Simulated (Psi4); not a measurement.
# UHF/cc-pVTZ run of S2 (sulfur dimer)

Aim: the vertical ionisation energy of S2 (sulfur dimer) at UHF/cc-pVTZ, from 2 runs. The job is set up through a Python script.

The results are computed with Psi4 1.11.

10 further runs of the same task are left out: 8 that didn't finish, 2 set aside as unsound or not needed.

**What is known from experiment.**

Reference works put the equilibrium bond length of gaseous S₂ at 1.889 Å [7] and, rounded, 1.89 Å [8]. The harmonic stretching constant is 725.68 cm⁻¹ for ³²S₂ [7], with 725.6 cm⁻¹ also tabulated [8]; both are harmonic constants, not observed fundamentals. For dissociation into two sulfur atoms, compilations give 102.6 kcal/mol at 298 K [4], a figure that recurs as the S–S bond energy [5], and a D₀ of 4.38 eV [6]. D₀ is counted from the lowest vibrational level to ground-state atoms. A well depth calculated without spin-orbit coupling should therefore exceed it by about 0.09 eV, half from zero-point energy and half from the spin-orbit splitting of the atoms. The compiled enthalpy of formation of the gas is 30.80 ± 0.2 kcal/mol at 0 K [1] and 31.02 kcal/mol at 298.15 K, the latter relative to rhombic sulfur [2]; a third table has 129.03 kJ/mol [3], which falls between them. These enthalpies involve the solid element as well as the molecule, so the dissociation energy is the more direct comparison for a molecular calculation.

The first ionisation energy is compiled as 9.36 eV [9] and 9.4 eV [8], while a photoelectron value of 9.38 eV is quoted from earlier work [10]. The compiled electron affinity is 1.66 eV [11]. Double ionisation was measured by electron-ion coincidence spectroscopy on an effusive vapour from heated HgS, with ion selection used to exclude mercury contamination [10]. Spectra taken at photon energies of 40.81 and 90 eV were very similar and place vertical double ionisation at 27.3 ± 0.8 eV, leading to the ¹Σg⁺ state formed by removing the two outermost πg electrons [10]. By comparison with calculations, the next two dication states were assigned as 1 ³Σu⁺, a weak shoulder with an energy of 28.8 ± 0.8 eV, and 1 ³Δu, a stronger peak near 30.0 ± 0.8 eV [10]. In the charge-separated channel, which yields S⁺ + S⁺, the most prominent feature lies at 30.9 ± 0.8 eV and was identified as 1 ³Πg [10]. The error ranges of neighbouring dication states overlap.

Sources

[1] a printed reference work, on enthalpies of formation of small gas molecules
[2] a printed reference work, on heats and free energies of formation of compounds
[3] a printed reference work, on thermochemical and exergy tables of inorganic chemicals
[4] a printed reference work, on bond dissociation energies of gaseous molecules
[5] a printed reference work, on lone pairs, electronegativity and diatomic bond energies
[6] a printed reference work, on spectroscopic constants of diatomic molecules
[7] a printed reference work, on spectroscopic constants of diatomic molecules
[8] a printed reference work, on atomic polarizabilities and spectroscopic constants of diatomic molecules
[9] a printed reference work, on ionic radii, ionisation potentials and electron affinities
[10] "An experimental and theoretical characterization of the electronic structure of doubly ionised disulfur" (2022, doi:10.1038/s41598-022-16327-8)
[11] a printed reference work, on molecular dipole moments, polarizabilities and electron affinities

The runs below aren't set against these values.

## Step 1: The structure to begin with

The species is S2 (2 atoms), meant as a triplet with charge 0. As SMILES, `S=S`. Geometry: the measured bond length.

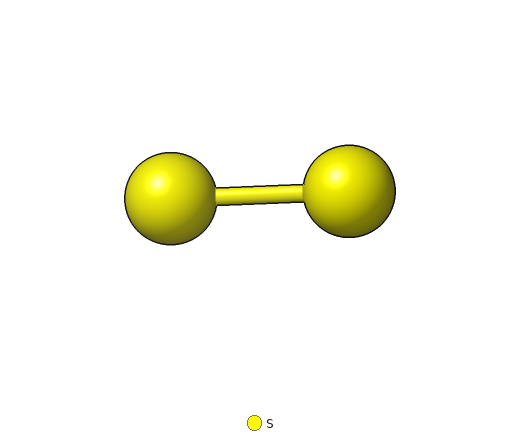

Viewed from a chosen angle; sulfur yellow.

## Step 2: Energy and gradient at UHF/cc-pVTZ

File s2.xyz:

```xyz
2
S2
S      0.000000     0.000000     0.000000
S      0.000000     0.000000     1.889200
```

File run.py:

```python
import psi4

psi4.set_memory(1600000000)
psi4.set_num_threads(1)
psi4.core.set_output_file('output.dat', False)

with open('s2.xyz') as f:
    atoms = ''.join(f.readlines()[2:])
mol = psi4.geometry('0 3\n' + atoms + 'symmetry c1\nno_reorient\nno_com')

psi4.set_options({
    'basis': 'cc-pVTZ',
    'reference': 'uhf',
    'puream': True,
    'e_convergence': 1e-09,
    'd_convergence': 1e-08,
    'scf_type': 'pk',
    'maxiter': 100,
})

E, wfn = psi4.gradient("scf", molecule=mol, return_wfn=True)
psi4.oeprop(wfn, "MAYER_INDICES", "WIBERG_LOWDIN_INDICES", "MULLIKEN_CHARGES")
print('gradient / Eh bohr^-1')
print(E.np.round(6))
print(f'energy = {wfn.energy():.10f} Eh')
```

Command:

```console
$ python run.py
```

output.dat, cut to the lines that bear on the results:

```text
[...]
  Running in c1 symmetry.
[...]
  Nuclear repulsion =   71.707265472962106
[...]
  Multiplicity = 3
[...]
  Nalpha       = 17
  Nbeta        = 15
[...]
    Number of basis functions: 68
[...]
   @UHF iter   1:  -795.07444870183201   -4.07243e-01   2.38393e-03 DIIS/ADIIS
[...]
   @UHF iter  11:  -795.09666326621311   -2.16005e-12   3.92587e-09 DIIS
[...]
   @S^2 Observed:                2.052162401E+00
[...]
    Orbital Energies [Eh]
    ---------------------
    Alpha Occupied:
       1A    -92.018363     2A    -92.018360     3A     -9.018329
       4A     -9.017973     5A     -6.704962     6A     -6.704962
       7A     -6.704891     8A     -6.704891     9A     -6.694850
      10A     -6.693854    11A     -1.113254    12A     -0.866389
      13A     -0.536091    14A     -0.536091    15A     -0.532571
      16A     -0.379534    17A     -0.379534
    Alpha Virtual:
      18A      0.131533    19A      0.319848    20A      0.365591
      21A      0.365591    22A      0.383768    23A      0.425940
      24A      0.425940    25A      0.431487    26A      0.446905
[...]
  @UHF Final Energy:  -795.09666326621311
   => Energetics <=
    Nuclear Repulsion Energy =             71.7072654729621064
    One-Electron Energy =               -1241.7797345546891847
    Two-Electron Energy =                 374.9758058155140930
    Total Energy =                       -795.0966632662129996
  UHF NO Occupations:
  HONO-2 :   15  A 1.9900900
  HONO-1 :   16  A 1.0000000
[...]
 Multipole Moments:
 ------------------------------------------------------------------------------------
     Multipole            Electronic (a.u.)      Nuclear  (a.u.)        Total (a.u.)
 ------------------------------------------------------------------------------------
 L = 1.  Multiply by 2.5417464519 to convert [e a0] to [Debye]
 Dipole X            :          0.0000000            0.0000000            0.0000000
 Dipole Y            :          0.0000000            0.0000000            0.0000000
 Dipole Z            :        -57.1211295           57.1211295            0.0000000
 Magnitude           :                                                    0.0000000
[...]
  -Total Gradient:
     Atom            X                  Y                   Z
    ------   -----------------  -----------------  -----------------
       1       -0.000000000000    -0.000000000000    -0.012898006050
       2        0.000000000000     0.000000000000     0.012898006050
[...]
  Mulliken Charges: (a.u.)
   Center  Symbol    Alpha    Beta     Spin     Total
       1     S     8.50000  7.50000  1.00000  0.00000
       2     S     8.50000  7.50000  1.00000 -0.00000
   Total alpha = 17.00000, Total beta = 15.00000, Total charge = -0.00000
  Mayer Bond Indices:
  Total Bond Index:
  Irrep: 1 Size: 2 x 2
                 1                   2
[...]
```

On the terminal:

```text
gradient / Eh bohr^-1
[[-0.       -0.       -0.012898]
 [ 0.        0.        0.012898]]
energy = -795.0966632662 Eh
```

Wall time 24 s (1 thread of AMD EPYC 7R43 (Zen 3), shared host); peak memory 0.41 GiB.

## Step 3: The doublet cation, same level

File run.py:

```python
import psi4

psi4.set_memory('1600 MB')
psi4.set_num_threads(1)
psi4.set_output_file('output.dat', False)

m = psi4.geometry("""
1 2
S      0.000000     0.000000     0.000000
S      0.000000     0.000000     1.889200
symmetry c1
""")

psi4.set_options({
    'basis': 'cc-pVTZ',
    'reference': 'uhf',
    'puream': True,
    'e_convergence': 1e-09,
    'd_convergence': 1e-08,
    'scf_type': 'pk',
    'maxiter': 100,
})

result, w = psi4.gradient("hf", return_wfn=True)
psi4.oeprop(w, "WIBERG_LOWDIN_INDICES", "LOWDIN_CHARGES", "MULLIKEN_CHARGES", title="HF")
print('gradient / Eh bohr^-1')
print(result.np.round(6))
print(f'energy = {w.energy():.10f} Eh')
for k, v in sorted(psi4.core.scalar_variables().items()):
    print(f'{k:45s} {v:18.10f}')
```

Command:

```console
$ python run.py
```

output.dat, cut to the lines that bear on the results:

```text
[...]
  Running in c1 symmetry.
[...]
  Nuclear repulsion =   71.707265472962106
[...]
  Multiplicity = 2
[...]
  Nalpha       = 16
  Nbeta        = 15
[...]
    Number of basis functions: 68
[...]
   @UHF iter   1:  -794.70551821564231   -3.83127e-02   3.19291e-03 DIIS/ADIIS
[...]
   @UHF iter  11:  -794.74707320670905   -4.43379e-12   3.02658e-09 DIIS
[...]
   @S^2 Observed:                7.779104089E-01
[...]
  @UHF Final Energy:  -794.74707320670905
   => Energetics <=
    Nuclear Repulsion Energy =             71.7072654729621064
    One-Electron Energy =               -1231.6827858414089860
    Two-Electron Energy =                 365.2284471617379040
    Total Energy =                       -794.7470732067090466
  UHF NO Occupations:
  HONO-2 :   14  A 1.9974156
  HONO-1 :   15  A 1.9908352
[...]
 Multipole Moments:
 ------------------------------------------------------------------------------------
     Multipole            Electronic (a.u.)      Nuclear  (a.u.)        Total (a.u.)
 ------------------------------------------------------------------------------------
 L = 1.  Multiply by 2.5417464519 to convert [e a0] to [Debye]
 Dipole X            :         -0.0000000            0.0000000           -0.0000000
 Dipole Y            :         -0.0000000            0.0000000           -0.0000000
 Dipole Z            :          0.0000000            0.0000000            0.0000000
 Magnitude           :                                                    0.0000000
[...]
  -Total Gradient:
     Atom            X                  Y                   Z
    ------   -----------------  -----------------  -----------------
       1       -0.000000000000    -0.000000000000    -0.086716384129
       2        0.000000000000     0.000000000000     0.086716384129
[...]
  Mulliken Charges: (a.u.)
   Center  Symbol    Alpha    Beta     Spin     Total
       1     S     8.00000  7.50000  0.50000  0.50000
       2     S     8.00000  7.50000  0.50000  0.50000
   Total alpha = 16.00000, Total beta = 15.00000, Total charge =  1.00000
  Lowdin Charges: (a.u.)
   Center  Symbol    Alpha    Beta     Spin     Total
       1     S     8.00000  7.50000  0.50000  0.50000
       2     S     8.00000  7.50000  0.50000  0.50000
  Total alpha = 16.00000, Total beta = 15.00000, Total charge =  1.00000
[...]
```

Standard output:

```text
gradient / Eh bohr^-1
[[-0.       -0.       -0.086716]
 [ 0.        0.        0.086716]]
energy = -794.7470732067 Eh
CURRENT ENERGY                                   -794.7470732067
CURRENT REFERENCE ENERGY                         -794.7470732067
DD SOLVATION ENERGY                                 0.0000000000
HF KINETIC ENERGY                                 794.3697885827
HF POTENTIAL ENERGY                             -1589.1168617894
HF TOTAL ENERGY                                  -794.7470732067
HF VIRIAL RATIO                                     2.0004749484
NUCLEAR REPULSION ENERGY                           71.7072654730
ONE-ELECTRON ENERGY                             -1231.6827858414
PCM POLARIZATION ENERGY                             0.0000000000
PE ENERGY                                           0.0000000000
SCF ITERATION ENERGY                             -794.7470732067
SCF ITERATIONS                                     11.0000000000
SCF TOTAL ENERGY                                 -794.7470732067
TWO-ELECTRON ENERGY                               365.2284471617
```

Run time: 23 s. Hardware: 1 thread of AMD EPYC 7R43 (Zen 3), shared host; peak memory 0.41 GiB.

## Step 4: Outcome

Level: UHF/cc-pVTZ.

```
                                          quantity          value
                          triplet S2: total energy  -795.09666 Eh
                         triplet S2: dipole moment         0.00 D
    triplet S2: HOMO energy (highest over α and β)      -10.33 eV
     triplet S2: LUMO energy (lowest over α and β)        0.33 eV
                                  triplet S2: ⟨S²⟩          2.052
              triplet S2: largest force on an atom     0.663 eV/Å
                      doublet cation: total energy  -794.74707 Eh
doublet cation: HOMO energy (highest over α and β)      -18.05 eV
 doublet cation: LUMO energy (lowest over α and β)       -8.73 eV
                              doublet cation: ⟨S²⟩          0.778
          doublet cation: largest force on an atom     4.459 eV/Å
vertical ionisation energy (to the doublet cation)       9.513 eV
```

**Reading.** Removing an electron at fixed nuclei costs 9.51 eV (219 kcal/mol). The largest force (triplet S2) is 0.66 eV/Å: the shape isn't a stationary point for this species at this level.
